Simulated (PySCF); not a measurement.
# ClF: a look at the electrons, part 3 of 4

Aim: take ClF and pull one bond apart with RHF, UHF and CASSCF, measure its response to a uniform field, compute its lowest excited states, localise its valence orbitals and see where an electron leaves and enters.

PySCF 2.14.0; Gaussian basis, gas phase. Earlier steps stand in the parts before.

## Step 6: Excited states (BHandHLYP/6-31+g*)

input.py

```python
import numpy as np
from pyscf import gto, scf, dft, tdscf
from pyscf.scf import atom_ks, atom_hf
from scipy.linalg import block_diag

def solve(mol, dm0=None, hcore=None):
    mf = (dft.UKS if mol.spin else dft.RKS)(mol, xc='bhandhlyp')
    mf.grids.level = 3
    mf = mf.density_fit(auxbasis='def2-universal-jkfit')
    mf.conv_tol, mf.max_cycle = 1e-8, 80
    if hcore is not None:
        mf.get_hcore = lambda *args: hcore
    mf.kernel(dm0)
    if not mf.converged:
        mf = mf.newton().run(mf.mo_coeff, mf.mo_occ, max_cycle=30)
    assert mf.converged, 'SCF not converged'
    return mf

mol = gto.M(atom='''
Cl     0.58209     0.00000     0.00000
F     -1.09950     0.00000     0.00000
''', basis='6-31+g*', charge=0, spin=0, verbose=4)
mf = solve(mol)
td = mf.TDDFT()
td.nstates, td.singlet, td.conv_tol = 4, True, 1e-5
td.kernel()
td.analyze()
x, y = np.array([p[0] for p in td.xy]), np.array([p[1] + 0 * p[0] for p in td.xy])
f, mu = td.oscillator_strength(), td.transition_dipole()
nto = [td.get_nto(state=i + 1, verbose=4) for i in range(len(td.e))]
# spherically averaged free atoms, for the promolecule
atm = atom_ks.get_atm_nrks(mol, xc='bhandhlyp')
pro = block_diag(*[(atm[a[0]][2] * atm[a[0]][3]) @ atm[a[0]][2].T for a in mol._atom])
np.savez('result.npz', e=td.e, f=f, ok=td.converged, w=[n[0] for n in nto], nto=[n[1] for n in nto], x=x, y=y, c=mf.mo_coeff, occ=mf.mo_occ, eps=mf.mo_energy, pro=pro, mu=mu)
```

On the command line:

```console
$ OMP_NUM_THREADS=1 python input.py
```

What it wrote:

```text
[ENV] PYSCF_TMPDIR <dir>
[ENV] PYSCF_MAX_MEMORY 1650
[INPUT] verbose = 4
[INPUT] num. atoms = 2
[INPUT] num. electrons = 26
[INPUT] charge = 0
[INPUT] spin (= nelec alpha-beta = 2S) = 0
[INPUT] symmetry False subgroup None
[INPUT] Mole.unit = angstrom
[INPUT] Symbol           X                Y                Z      unit          X                Y                Z       unit  Magmom
[INPUT]  1 Cl     0.582090000000   0.000000000000   0.000000000000 AA    1.099990679848   0.000000000000   0.000000000000 Bohr   0.0
[INPUT]  2 F     -1.099500000000   0.000000000000   0.000000000000 AA   -2.077753873959   0.000000000000   0.000000000000 Bohr   0.0

nuclear repulsion = 48.1473565320679
number of shells = 18
number of NR pGTOs = 86
number of NR cGTOs = 40
basis = 6-31+g*
ecp = {}

******** <class 'pyscf.df.df_jk.DFRKS'> ********
method = DFRKS
initial guess = minao
damping factor = 0
level_shift factor = 0
DIIS = <class 'pyscf.scf.diis.CDIIS'>
diis_start_cycle = 1
diis_space = 8
diis_damp = 0
SCF conv_tol = 1e-08
SCF conv_tol_grad = None
SCF max_cycles = 80
direct_scf = False
XC library pyscf.dft.libxc version 7.0.0
    S. Lehtola, C. Steigemann, M. J.T. Oliveira, and M. A.L. Marques.,  SoftwareX 7, 1–5 (2018)
XC functionals = bhandhlyp
    A. D. Becke.,  J. Chem. Phys. 98, 1372 (1993)
    Defined through Gaussian implementation.
radial grids:
    Treutler-Ahlrichs [JCP 102, 346 (1995); DOI:10.1063/1.469408] (M4) radial grids

becke partition: Becke, JCP 88, 2547 (1988); DOI:10.1063/1.454033
pruning grids: <function nwchem_prune at 0xf243d5f9f6a0>
grids dens level: 3
symmetrized grids: False
atomic radii adjust function: <function treutler_atomic_radii_adjust at 0xf243d5fdc5e0>
small_rho_cutoff = 0
Set gradient conv threshold to 0.0001
Initial guess from minao.
tot grids = 33144
******** <class 'pyscf.df.df.DF'> ********
auxbasis = def2-universal-jkfit
init E= -559.927756240077
  HOMO = -0.370086777401143  LUMO = -0.191676809320651  gap/eV = 4.85478
cycle= 1 E= -559.879163025727  delta_E= 0.0486  |g|= 0.289  |ddm|=  1.5
  HOMO = -0.426934872016489  LUMO = -0.102060137225898  gap/eV = 8.84029
cycle= 2 E= -559.876966411046  delta_E= 0.0022  |g|= 0.333  |ddm|= 0.409
  HOMO = -0.41897041561515  LUMO = -0.0996918884563129  gap/eV = 8.68801
cycle= 3 E= -559.896393931793  delta_E= -0.0194  |g|= 0.054  |ddm|= 0.233
  HOMO = -0.412076784459849  LUMO = -0.0897342527164011  gap/eV = 8.77139
cycle= 4 E= -559.896905427409  delta_E= -0.000511  |g|= 0.00696  |ddm|= 0.037
  HOMO = -0.413686102378802  LUMO = -0.0906649833354471  gap/eV = 8.78985
cycle= 5 E= -559.896917916361  delta_E= -1.25e-05  |g|= 0.00101  |ddm|= 0.00752
  HOMO = -0.413443991070033  LUMO = -0.0904394545759097  gap/eV = 8.78940
cycle= 6 E= -559.896918234728  delta_E= -3.18e-07  |g|= 0.000184  |ddm|= 0.00143
  HOMO = -0.413443182762858  LUMO = -0.0904516565465485  gap/eV = 8.78905
cycle= 7 E= -559.896918245583  delta_E= -1.09e-08  |g|= 2.02e-05  |ddm|= 0.000225
  HOMO = -0.413445099871251  LUMO = -0.0904535626343583  gap/eV = 8.78905
cycle= 8 E= -559.896918245784  delta_E= -2.01e-10  |g|= 8.21e-06  |ddm|= 3.76e-05
  HOMO = -0.413442673991392  LUMO = -0.0904520159009707  gap/eV = 8.78902
Extra cycle  E= -559.896918245784  delta_E= -6.82e-13  |g|= 9e-06  |ddm|= 1.43e-05
converged SCF energy = -559.896918245784

******** <class 'pyscf.tdscf.rks.TDDFT'> for <class 'pyscf.df.df_jk.DFRKS'> ********
nstates = 4 singlet
deg_eia_thresh = 1.000e-03
wfnsym = None
conv_tol = 1e-05
eigh lindep = 1e-12
eigh level_shift = 0
eigh max_cycle = 100

Excitation energies (eV)
[3.85064734 3.85064734 7.79765941 7.79765941]

** Singlet excitation energies and oscillator strengths **
Excited State   1:      3.85065 eV    321.98 nm  f=0.0002
      13 -> 14       -0.69914
Excited State   2:      3.85065 eV    321.98 nm  f=0.0002
      12 -> 14        0.69914
Excited State   3:      7.79766 eV    159.00 nm  f=0.0049
      10 -> 14       -0.48133
      11 -> 14        0.49829
Excited State   4:      7.79766 eV    159.00 nm  f=0.0049
      10 -> 14       -0.49829
      11 -> 14       -0.48133

** Transition electric dipole moments (AU) **
state          X           Y           Z        Dip. S.      Osc.
  1         0.0000      0.0471      0.0066      0.0023      0.0002
  2        -0.0000      0.0066     -0.0471      0.0023      0.0002
  3        -0.0000     -0.0223      0.1582      0.0255      0.0049
  4        -0.0000      0.1582      0.0223      0.0255      0.0049

** Transition velocity dipole moments (imaginary part, AU) **
state          X           Y           Z        Dip. S.      Osc.
  1        -0.0000     -0.0020     -0.0003      0.0000      0.0000
  2         0.0000     -0.0003      0.0020      0.0000      0.0000
  3         0.0000     -0.0078      0.0551      0.0031      0.0072
  4         0.0000      0.0551      0.0078      0.0031      0.0072

** Transition magnetic dipole moments (imaginary part, AU) **
state          X           Y           Z
  1        -0.0000      0.1027     -0.7281
  2        -0.0000     -0.7281     -0.1027
  3         0.0000      0.7469      0.1054
  4         0.0000      0.1054     -0.7469
State 1: 3.85065 eV  NTO largest component 0.998205332031878
    occ-NTO: 0.994648 (MO #13)
    vir-NTO: 0.991243 (MO #14)
State 2: 3.85065 eV  NTO largest component 0.9982053320427016
    occ-NTO: 0.994648 (MO #12)
    vir-NTO: 0.991243 (MO #14)
State 3: 7.79766 eV  NTO largest component 0.9965791955088601
    occ-NTO: -0.691101 (MO #10) + 0.715452 (MO #11)
    vir-NTO: 0.986506 (MO #14)
State 4: 7.79766 eV  NTO largest component 0.9965791955959565
    occ-NTO: 0.715452 (MO #10) + 0.691101 (MO #11)
    vir-NTO: 0.986506 (MO #14)
Spherically averaged atomic KS for {'F', 'Cl'}

******** <class 'pyscf.scf.atom_ks.AtomSphAverageRKS'> ********
method = AtomSphAverageRKS
initial guess = vsap
damping factor = 0
level_shift factor = 0
diis_start_cycle = 1
diis_space = 12
SCF conv_tol = 1e-09
SCF conv_tol_grad = None
SCF max_cycles = 50
direct_scf = True
direct_scf_tol = 1e-13
XC library pyscf.dft.libxc version 7.0.0
    S. Lehtola, C. Steigemann, M. J.T. Oliveira, and M. A.L. Marques.,  SoftwareX 7, 1–5 (2018)
XC functionals = bhandhlyp
    A. D. Becke.,  J. Chem. Phys. 98, 1372 (1993)
    Defined through Gaussian implementation.
radial grids:
    Treutler-Ahlrichs [JCP 102, 346 (1995); DOI:10.1063/1.469408] (M4) radial grids

becke partition: Becke, JCP 88, 2547 (1988); DOI:10.1063/1.454033
pruning grids: <function nwchem_prune at 0xf243d5f9f6a0>
grids dens level: 3
symmetrized grids: False
atomic radii adjust function: <function treutler_atomic_radii_adjust at 0xf243d5fdc5e0>
User specified grid scheme (100, 434)
small_rho_cutoff = 0
Set gradient conv threshold to 3.16228e-05
tot grids = 23744
init E= -411.874300181479
cycle= 1 E= -411.876836430131  delta_E= -0.00254  |g|=    0  |ddm|= 0.119
cycle= 2 E= -411.876932304829  delta_E= -9.59e-05  |g|=    0  |ddm|= 0.0481
cycle= 3 E= -411.876955202224  delta_E= -2.29e-05  |g|=    0  |ddm|= 0.0216
cycle= 4 E= -411.876961009299  delta_E= -5.81e-06  |g|=    0  |ddm|= 0.0111
cycle= 5 E= -411.876962434088  delta_E= -1.42e-06  |g|=    0  |ddm|= 0.0055
cycle= 6 E= -411.876962798478  delta_E= -3.64e-07  |g|=    0  |ddm|= 0.00276
cycle= 7 E= -411.876962886473  delta_E= -8.8e-08  |g|=    0  |ddm|= 0.00137
cycle= 8 E= -411.876962908988  delta_E= -2.25e-08  |g|=    0  |ddm|= 0.000685
cycle= 9 E= -411.876962914423  delta_E= -5.44e-09  |g|=    0  |ddm|= 0.00034
cycle= 10 E= -411.876962915814  delta_E= -1.39e-09  |g|=    0  |ddm|= 0.00017
cycle= 11 E= -411.876962916256  delta_E= -4.42e-10  |g|=    0  |ddm|= 4.9e-05
Extra cycle  E= -411.876962916261  delta_E= -5.4e-12  |g|=    0  |ddm|= 1.1e-05
Atomic HF for atom  Cl  converged. SCF energy = -411.876962916261

******** <class 'pyscf.scf.atom_ks.AtomSphAverageRKS'> ********
method = AtomSphAverageRKS
initial guess = vsap
damping factor = 0
level_shift factor = 0
diis_start_cycle = 1
diis_space = 12
SCF conv_tol = 1e-09
SCF conv_tol_grad = None
SCF max_cycles = 50
direct_scf = True
direct_scf_tol = 1e-13
XC library pyscf.dft.libxc version 7.0.0
    S. Lehtola, C. Steigemann, M. J.T. Oliveira, and M. A.L. Marques.,  SoftwareX 7, 1–5 (2018)
XC functionals = bhandhlyp
    A. D. Becke.,  J. Chem. Phys. 98, 1372 (1993)
    Defined through Gaussian implementation.
radial grids:
    Treutler-Ahlrichs [JCP 102, 346 (1995); DOI:10.1063/1.469408] (M4) radial grids

becke partition: Becke, JCP 88, 2547 (1988); DOI:10.1063/1.454033
pruning grids: <function nwchem_prune at 0xf243d5f9f6a0>
grids dens level: 3
symmetrized grids: False
atomic radii adjust function: <function treutler_atomic_radii_adjust at 0xf243d5fdc5e0>
User specified grid scheme (100, 434)
small_rho_cutoff = 0
Set gradient conv threshold to 3.16228e-05
tot grids = 25232
init E= -51.3699649026155
cycle= 1 E= -51.3733150949923  delta_E= -0.00335  |g|=    0  |ddm|= 0.15
cycle= 2 E= -51.3739201340911  delta_E= -0.000605  |g|=    0  |ddm|= 0.0903
cycle= 3 E= -51.3751990729574  delta_E= -0.00128  |g|=    0  |ddm|= 0.0455
cycle= 4 E= -51.3752042782699  delta_E= -5.21e-06  |g|=    0  |ddm|= 0.00829
cycle= 5 E= -51.375214946125  delta_E= -1.07e-05  |g|=    0  |ddm|= 0.00416
cycle= 6 E= -51.3752149884922  delta_E= -4.24e-08  |g|=    0  |ddm|= 0.000749
cycle= 7 E= -51.3752150753598  delta_E= -8.69e-08  |g|=    0  |ddm|= 0.000375
cycle= 8 E= -51.3752150756996  delta_E= -3.4e-10  |g|=    0  |ddm|= 6.71e-05
Extra cycle  E= -51.3752150759288  delta_E= -2.29e-10  |g|=    0  |ddm|= 5.52e-05
Atomic HF for atom  F  converged. SCF energy = -51.3752150759288
```

Wall time 14 s (1 thread of Arm Neoverse N1, shared host); peak memory 0.22 GiB.

## Step 7: Analysis of result.npz

Full linear response singlet states:

| state | energy (eV) | f | leading pair's weight |
| --- | --- | --- | --- |
| S1 | 3.85 | 0.000 | 1.00 |
| S2 | 3.85 | 0.000 | 1.00 |
| S3 | 7.80 | 0.005 | 1.00 |
| S4 | 7.80 | 0.005 | 1.00 |

## Step 8: Localised orbitals (CAM-B3LYP/def2-tzvp)

input.py

```python
import numpy as np
from pyscf import gto, scf, dft, lo
from pyscf.data.elements import chemcore

def solve(mol, dm0=None, hcore=None):
    mf = (dft.UKS if mol.spin else dft.RKS)(mol, xc='camb3lyp')
    mf.grids.level = 3
    mf = mf.density_fit(auxbasis='def2-universal-jkfit')
    mf.conv_tol, mf.max_cycle = 1e-8, 80
    if hcore is not None:
        mf.get_hcore = lambda *args: hcore
    mf.kernel(dm0)
    if not mf.converged:
        mf = mf.newton().run(mf.mo_coeff, mf.mo_occ, max_cycle=30)
    assert mf.converged, 'SCF not converged'
    return mf

mol = gto.M(atom='''
Cl     0.58209     0.00000     0.00000
F     -1.09950     0.00000     0.00000
''', basis='def2-tzvp', charge=0, spin=0, verbose=4)
mf = solve(mol)
occ_all = mf.mo_coeff[:, mf.mo_occ > 0]
occ = occ_all[:, chemcore(mol):]
bo = lo.Boys(mol, occ)
loc = bo.kernel()
for _ in range(5):
    new, stable = bo.stability(return_status=True)
    if stable:
        break
    loc = bo.kernel(new)
fock, s = mf.get_fock(), mf.get_ovlp()
ortho = lo.orth_ao(mol, 'meta_lowdin')
labels = mol.ao_labels(fmt=None)
vir = loc[:, :0]
both = np.hstack([loc, vir])
p = (ortho.T @ s @ both) ** 2
pop = np.array([p[[l[0] == a for l in labels]].sum(0) for a in range(mol.natm)])
spd = np.array([[p[[l[0] == a and l[2][-1] == k for l in labels]].sum(0) for k in 'spd'] for a in range(mol.natm)])
eps = np.einsum('pi,pq,qi->i', both, fock, both)
for i in np.argsort(eps):
    top = np.argsort(-pop[:, i])[:3]
    print('%3d %s %9.4f Eh ' % (i + 1, 'occ' if i < loc.shape[1] else 'vir', eps[i]), '  '.join('%s%d %.3f' % (mol.atom_symbol(a), a + 1, pop[a, i]) for a in top))
np.savez('result.npz', c=both, nocc=loc.shape[1], pop=pop, spd=spd, eps=eps, e=mf.e_tot)
```

On the command line:

```console
$ OMP_NUM_THREADS=1 python input.py
```

What it wrote:

```text
[ENV] PYSCF_TMPDIR <dir>
[ENV] PYSCF_MAX_MEMORY 1650
[INPUT] verbose = 4
[INPUT] num. atoms = 2
[INPUT] num. electrons = 26
[INPUT] charge = 0
[INPUT] spin (= nelec alpha-beta = 2S) = 0
[INPUT] symmetry False subgroup None
[INPUT] Mole.unit = angstrom
[INPUT] Symbol           X                Y                Z      unit          X                Y                Z       unit  Magmom
[INPUT]  1 Cl     0.582090000000   0.000000000000   0.000000000000 AA    1.099990679848   0.000000000000   0.000000000000 Bohr   0.0
[INPUT]  2 F     -1.099500000000   0.000000000000   0.000000000000 AA   -2.077753873959   0.000000000000   0.000000000000 Bohr   0.0

nuclear repulsion = 48.1473565320679
number of shells = 24
number of NR pGTOs = 109
number of NR cGTOs = 68
basis = def2-tzvp
ecp = {}

******** <class 'pyscf.df.df_jk.DFRKS'> ********
method = DFRKS
initial guess = minao
damping factor = 0
level_shift factor = 0
DIIS = <class 'pyscf.scf.diis.CDIIS'>
diis_start_cycle = 1
diis_space = 8
diis_damp = 0
SCF conv_tol = 1e-08
SCF conv_tol_grad = None
SCF max_cycles = 80
direct_scf = False
XC library pyscf.dft.libxc version 7.0.0
    S. Lehtola, C. Steigemann, M. J.T. Oliveira, and M. A.L. Marques.,  SoftwareX 7, 1–5 (2018)
XC functionals = camb3lyp
    T. Yanai, D. P. Tew, and N. C. Handy.,  Chem. Phys. Lett. 393, 51 (2004)
radial grids:
    Treutler-Ahlrichs [JCP 102, 346 (1995); DOI:10.1063/1.469408] (M4) radial grids

becke partition: Becke, JCP 88, 2547 (1988); DOI:10.1063/1.454033
pruning grids: <function nwchem_prune at 0xf620d339f6a0>
grids dens level: 3
symmetrized grids: False
atomic radii adjust function: <function treutler_atomic_radii_adjust at 0xf620d33e05e0>
small_rho_cutoff = 0
Set gradient conv threshold to 0.0001
[... 1 set-up line as earlier in the session ...]
tot grids = 33144
******** <class 'pyscf.df.df.DF'> ********
auxbasis = def2-universal-jkfit
******** <class 'pyscf.df.df.DF'> ********
auxbasis = auxmol.basis = def2-universal-jkfit
init E= -560.02870468242
  HOMO = -0.369045187546475  LUMO = -0.191979861136247  gap/eV = 4.81819
cycle= 1 E= -559.986628140682  delta_E= 0.0421  |g|= 0.363  |ddm|=  1.2
  HOMO = -0.406378332801291  LUMO = -0.0911511726807674  gap/eV = 8.57777
cycle= 2 E= -559.976406361447  delta_E= 0.0102  |g|= 0.458  |ddm|= 0.366
  HOMO = -0.409925439911457  LUMO = -0.0945065621478207  gap/eV = 8.58298
cycle= 3 E= -560.006805636555  delta_E= -0.0304  |g|= 0.0837  |ddm|= 0.223
  HOMO = -0.405642403140489  LUMO = -0.0854977037684463  gap/eV = 8.71158
cycle= 4 E= -560.00784107142  delta_E= -0.00104  |g|= 0.0102  |ddm|= 0.0379
  HOMO = -0.407410811404016  LUMO = -0.0865517700529708  gap/eV = 8.73102
cycle= 5 E= -560.007862246976  delta_E= -2.12e-05  |g|= 0.00229  |ddm|= 0.00756
  HOMO = -0.407161773032233  LUMO = -0.0862729301293186  gap/eV = 8.73183
cycle= 6 E= -560.007863307773  delta_E= -1.06e-06  |g|= 0.000279  |ddm|= 0.0016
  HOMO = -0.407158855789588  LUMO = -0.0862670137094526  gap/eV = 8.73191
cycle= 7 E= -560.007863337014  delta_E= -2.92e-08  |g|= 8.91e-05  |ddm|= 0.000329
  HOMO = -0.407166823724406  LUMO = -0.0862731935191761  gap/eV = 8.73196
cycle= 8 E= -560.007863338724  delta_E= -1.71e-09  |g|= 8.74e-06  |ddm|= 6.85e-05
  HOMO = -0.407165551526999  LUMO = -0.0862714997011054  gap/eV = 8.73197
Extra cycle  E= -560.007863338749  delta_E= -2.5e-11  |g|= 5.96e-06  |ddm|= 8.52e-06
converged SCF energy = -560.007863338749

******** <class 'pyscf.lo.boys.Boys'> ********
conv_tol = 1e-06
conv_tol_grad = None
max_cycle = 100
max_stepsize = 0.05
max_iters = 20
kf_interval = 5
kf_trust_region = 5
ah_start_tol = 1000000000.0
ah_start_cycle = 1
ah_level_shift = 0
ah_conv_tol = 1e-12
ah_lindep = 1e-14
ah_max_cycle = 40
ah_trust_region = 3
init_guess = atomic
algorithm = ciah
Set conv_tol_grad to 0.000316228
Init f(x)= 18.813305986001  |g|= 6.03287
macro= 1  f(x)= 18.058501924126  delta_f= -0.754804  |g|= 6.03287  1 KF 5 Hx
macro= 2  f(x)= 17.514760002605  delta_f= -0.543742  |g|= 4.33704  1 KF 5 Hx
macro= 3  f(x)= 17.49906623539  delta_f= -0.0156938  |g|= 0.874995  1 KF 3 Hx
macro= 4  f(x)= 17.499065589549  delta_f= -6.45842e-07  |g|= 0.00558355  1 KF 2 Hx
macro= 5  f(x)= 17.499065589549  delta_f= 0  |g|= 2.84314e-08  1 KF 1 Hx
macro X = 5  f(x)= 17.499065589549  |g|= 2.84314e-08  10 intor 5 KF 16 Hx
stability: lowest eigs of H = [-12.32000898 -12.32000897  -3.72666791]
Boys wavefunction has an internal instability

******** <class 'pyscf.lo.boys.Boys'> ********
conv_tol = 1e-06
conv_tol_grad = None
max_cycle = 100
max_stepsize = 0.05
max_iters = 20
kf_interval = 5
kf_trust_region = 5
ah_start_tol = 1000000000.0
ah_start_cycle = 1
ah_level_shift = 0
ah_conv_tol = 1e-12
ah_lindep = 1e-14
ah_max_cycle = 40
ah_trust_region = 3
init_guess = atomic
algorithm = ciah
Set conv_tol_grad to 0.000316228
Init f(x)= 16.011893193783  |g|= 2.75711
macro= 1  f(x)= 15.420941130371  delta_f= -0.590952  |g|= 2.83876  3 KF 19 Hx
macro= 2  f(x)= 14.887831633825  delta_f= -0.533109  |g|= 1.08307  3 KF 20 Hx
macro= 3  f(x)= 14.824021373141  delta_f= -0.0638103  |g|= 0.408709  3 KF 21 Hx
macro= 4  f(x)= 14.812311876922  delta_f= -0.0117095  |g|= 0.0250132  5 KF 19 Hx
macro= 5  f(x)= 14.812310547312  delta_f= -1.32961e-06  |g|= 0.00010051  2 KF 4 Hx
macro= 6  f(x)= 14.812310547312  delta_f= 1.77636e-14  |g|= 3.57536e-05  1 KF 1 Hx
macro X = 6  f(x)= 14.812310547312  |g|= 3.57536e-05  12 intor 17 KF 84 Hx
stability: lowest eigs of H = [-6.74579766e-12  1.69057053e-10  2.39832314e+00]
Boys wavefunction is stable in the internal stability analysis
  3 occ   -0.8524 Eh  F2 0.650  Cl1 0.350
  4 occ   -0.7244 Eh  F2 0.997  Cl1 0.003
  5 occ   -0.7244 Eh  F2 0.997  Cl1 0.003
  1 occ   -0.7244 Eh  F2 0.997  Cl1 0.003
  2 occ   -0.5766 Eh  Cl1 0.997  F2 0.003
  7 occ   -0.5766 Eh  Cl1 0.997  F2 0.003
  6 occ   -0.5766 Eh  Cl1 0.997  F2 0.003
```

Run time: 3.9 s. Hardware: 1 thread of Arm Neoverse N1, shared host; peak memory 0.21 GiB.

## Step 9: Analysis of result.npz

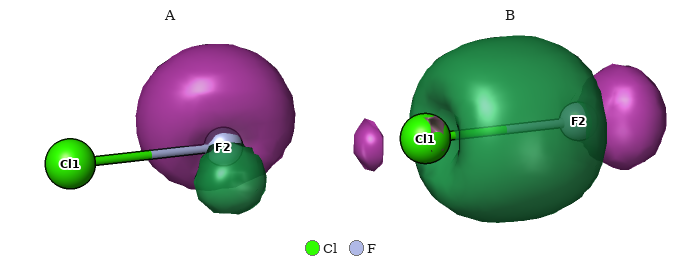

Foster–Boys orbitals, occupied; each surface holds about 85 % of the orbital's density. Energies are diagonal elements of the Fock matrix.

> What does each orbital represent in a Lewis picture?

By panel:
- A: lone pair on F2 (sp2.4-type) (F2 100 %; −19.7 eV)
- B: σ bond F2–Cl1 (F2 65 %, Cl1 35 %; −23.2 eV)

> How do all the valence pairs divide up?

7 pairs: 6 lone pairs and 1 σ bond.

Foster–Boys orbitals, occupied:

- σ bond F2–Cl1 (F2 65 %, Cl1 35 %; −23.2 eV)
- lone pair on F2 (sp2.4-type) (F2 100 %; −19.7 eV)
- lone pair on F2 (sp2.4-type) (F2 100 %; −19.7 eV)
- lone pair on F2 (sp2.4-type) (F2 100 %; −19.7 eV)
- lone pair on Cl1 (sp2.2-type) (Cl1 100 %; −15.7 eV)
- lone pair on Cl1 (sp2.2-type) (Cl1 100 %; −15.7 eV)
- lone pair on Cl1 (sp2.2-type) (Cl1 100 %; −15.7 eV)

[end of part 3 of 4]
